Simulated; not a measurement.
**Sn (Fd-3m): phonon calculation by linear response in Python**

What are the phonon frequencies of Sn (Fd-3m)? A script is to give a phonon calculation by linear response; the system is Sn (Fd-3m).

Program: an electronic-structure code through its Python package. Level of theory: DFT LDA, plane waves, PAW. These are calculated values, not measurements.

**Experimental background.**

Gray tin (α-Sn): measured properties of the diamond-structure phase

In gray tin each atom is bound covalently to four tetrahedral neighbours in the diamond structure (Fd-3m), and reference works give a cubic lattice constant of 6.4892 Å at room temperature [4] and a density of 5.75 g/cm³ [7]. This open structure is the stable one only below the transition to metallic white tin at 286.2 K, so gray tin at room temperature is metastable.

The two phases lie close in energy. Forming gray tin from white tin at the transition has a compiled enthalpy of −2.25 kJ/mol [2]. That figure includes the thermal and zero-point energies of both phases, whose difference is not negligible beside so small a quantity, and it should not be equated with a static energy difference.

The lattice vibrations were measured on a bulk crystal at 90 K by inelastic neutron scattering, and the frequencies are quoted here from a compilation. The optical mode at Γ lies at 6.00 ± 0.06 THz [1]. At X the modes are TA 1.25 ± 0.06, LA/LO 4.67 ± 0.06 and TO 5.51 ± 0.08 THz; at L they are TA 1.00 ± 0.04, LA 4.15 ± 0.04, LO 4.89 ± 0.08 and TO 5.74 ± 0.12 THz [1]. The compiled molar heat capacity at constant pressure is 19.09 J/(mol K) at 100 K [1] and 25.656 J/(mol K) at the transition [2]. A compiled standard entropy of 44.8 J/(mol K) [8] is slightly above the usual value, near 44.

The bonding leaves no gap between filled and empty states: the compiled band gap at 300 K is 0.0 eV [6], as expected of a zero-gap semimetal. The light electron at Γ8 has a density-of-states mass of 0.0236 ± 0.0002 m₀ at 1.3 K [10]. Interband magnetoreflection gives hole masses of 0.195 m₀ at Γ8 and 0.058 m₀ at Γ7 [10]. Infrared reflectance at room temperature gives a high-frequency dielectric constant of 24 [9].

At higher energies, reflectance shows a valence-band splitting of 0.47 eV in the E1 peak [14]. The same compilation places the X4 to X1 transition at 3.5 eV at room temperature [14], but this is an old assignment of the E2 peak, and the number is safer as a peak position than as a level separation at X.

One value comes from a strained film. For 20 nm of α-Sn grown by molecular-beam epitaxy on InSb(100), under about 0.22 % in-plane compression, conversion electron Mössbauer spectroscopy at room temperature gives a ¹¹⁹Sn isomer shift of 2.13 ± 0.01 mm/s relative to SnO₂ [5]. The α-Sn peak dominates the spectra, with a small SnO₂ peak beside it [5].

Some values filed under gray tin belong to white tin and are no test of the diamond structure. Among them are the superconducting critical temperature of 3.722 ± 0.001 K [13], the resistivity of 11.4 × 10⁻⁶ Ω cm at 20 °C [11] and the sublimation enthalpy of 301.2 ± 1.7 kJ/mol at 298.15 K [3]. A linear expansion coefficient of 21.2 × 10⁻⁶ /K at room temperature [12] probably belongs there too, since gray tin expands far less.

Sources

[1] a printed reference work, on heat capacities and phonon frequencies of group IV semiconductors
[2] a printed reference work, on thermodynamic properties of polymorphic elements and minerals
[3] a printed reference work, on standard thermochemical values of elements and compounds
[4] a printed reference work, on crystal structure and properties of common semiconductors
[5] "Structural and electronic properties of the pure and stable elemental 3D topological Dirac semimetal $\alpha$-Sn" (2019, arXiv:1912.01470)
[6] a printed reference work, on band gaps and properties of common semiconductors
[7] a printed reference work, on properties of elemental and III-V semiconductors
[8] a printed reference work, on standard thermodynamic properties of inorganic and organic substances
[9] a printed reference work, on dielectric, optical and structural data of semiconductors
[10] a printed reference work, on effective masses and transport in group IV semiconductors
[11] a printed reference work, on electrical resistivities of metals, alloys and insulators
[12] a printed reference work, on dielectric and thermal expansion data for electronic materials
[13] a printed reference work, on critical temperatures and properties of superconducting elements
[14] a printed reference work, on interband reflectance and modulation spectroscopy of semiconductors

The runs below aren't set against these values.

**1. The system**

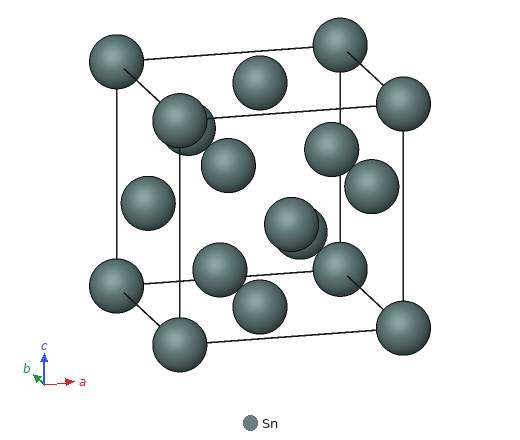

The structure that the script starts from, seen slightly off an axis (tin teal). The cell is the conventional one. Atoms on cell faces are repeated.

The script holds or builds the structure itself.

**2. The script**

sn.py reads:

```python
"""Zone-centre and zone-boundary phonons of Sn by linear response."""

from pathlib import Path

import dft
import numpy as np

SETTINGS = {
    "xc": "LDA",
    "sigma": 0.1,
    "scf_tol": 1e-10,
    "kmesh": (10, 10, 10),
}


def main() -> None:
    vectors = np.array([
        [0.0, 3.2333428, 3.2333428],
        [3.2333428, 0.0, 3.2333428],
        [3.2333428, 3.2333428, 0.0],
    ])
    crystal = (
        dft.Lattice.of(vectors)
        .atom("Sn", [0.0, 0.0, 0.0])
        .atom("Sn", [0.25, 0.25, 0.25])
    )

    job = (
        crystal.calculation()
        .functional(SETTINGS["xc"])
        .occupations(dft.OccupationsMethod.FERMI_DIRAC, width=SETTINGS["sigma"])
        .scf(tolerance=SETTINGS["scf_tol"])
        .kpoints(*SETTINGS["kmesh"])
        .phonons("dfpt")
    )
    outcome = job.run(runs_dir="runs")
    ph = outcome.phonons

    print("Gamma modes (1/cm):", " ".join(f"{w:.1f}" for w in ph.gamma_omega_inv_cm))
    print("in meV:", " ".join(f"{w * 0.1239842:.2f}" for w in ph.gamma_omega_inv_cm))


if __name__ == "__main__":
    main()
```

**3. The input behind the calls**

The package turns the script's settings into the engine's input:

```yaml
crystal:
  lattice:
    - [0.0, 3.2333428, 3.2333428]
    - [3.2333428, 0.0, 3.2333428]
    - [3.2333428, 3.2333428, 0.0]
  atoms:
    - { symbol: Sn, position: [0.0, 0.0, 0.0] }
    - { symbol: Sn, position: [0.25, 0.25, 0.25] }
kpoints:
  mp_grid:
    grid: [10, 10, 10]
hamiltonian:
  xc: lda
scf:
  convergence:
    dr2_threshold: 1.0e-10
  occupations:
    method: fermi_dirac
    width: 0.1
phonons:
  method: dfpt
```

**4. Running it**

Started as:

```console
$ python sn.py
```

Output:

```text
DeckWarning: basis.ecutwfc = 420 eV, auto-derived from the records' recommended cutoffs: set by Sn (normal level)
Gamma modes (1/cm): 0.0 0.0 0.0 185.4 185.4 185.4
in meV: 0.00 0.00 0.00 22.99 22.99 22.99
```

(Warnings from the package without file and line.)

It took 34 s on 1 thread of Arm Neoverse V1, shared host; peak memory 0.72 GiB.

**5. Size and end state of the run**

The report of the run holds:

| item | value |
| --- | --- |
| SCF cycles in all | 8 |
| k-points solved | 102 |
| plane waves | 1363 |
| bands | 18 |
| valence electrons | 28 |
| free energy (eV) | -11759.03073 |
| Fermi level (eV) | 7.619 |
| lowest empty less highest filled level on the mesh, by band count (eV) | -0.190 |

**6. The modes**

Frequencies in cm⁻¹ (negative: imaginary):

| q | frequencies |
| --- | --- |
| 0.000 0.000 0.000 | 0 0 0 185 185 185 |

**7. Outcome**

| quantity | value |
| --- | --- |
| free energy | -11759.0307 eV (-5879.5154 eV/atom) |
| gap on the mesh | none |
| highest frequency | 185 cm⁻¹ |
| imaginary modes at these points | none |

In words: All modes computed here are real. Only Γ is listed, so instabilities elsewhere in the zone are not shown. The highest lies at 185 cm⁻¹ (5.6 THz). The mesh shows no gap. The cell isn't relaxed first, so the values belong to this volume. The structure is taken as given; imaginary modes can come from an unrelaxed or unstable start. Phonons of metals also depend on mesh and smearing.
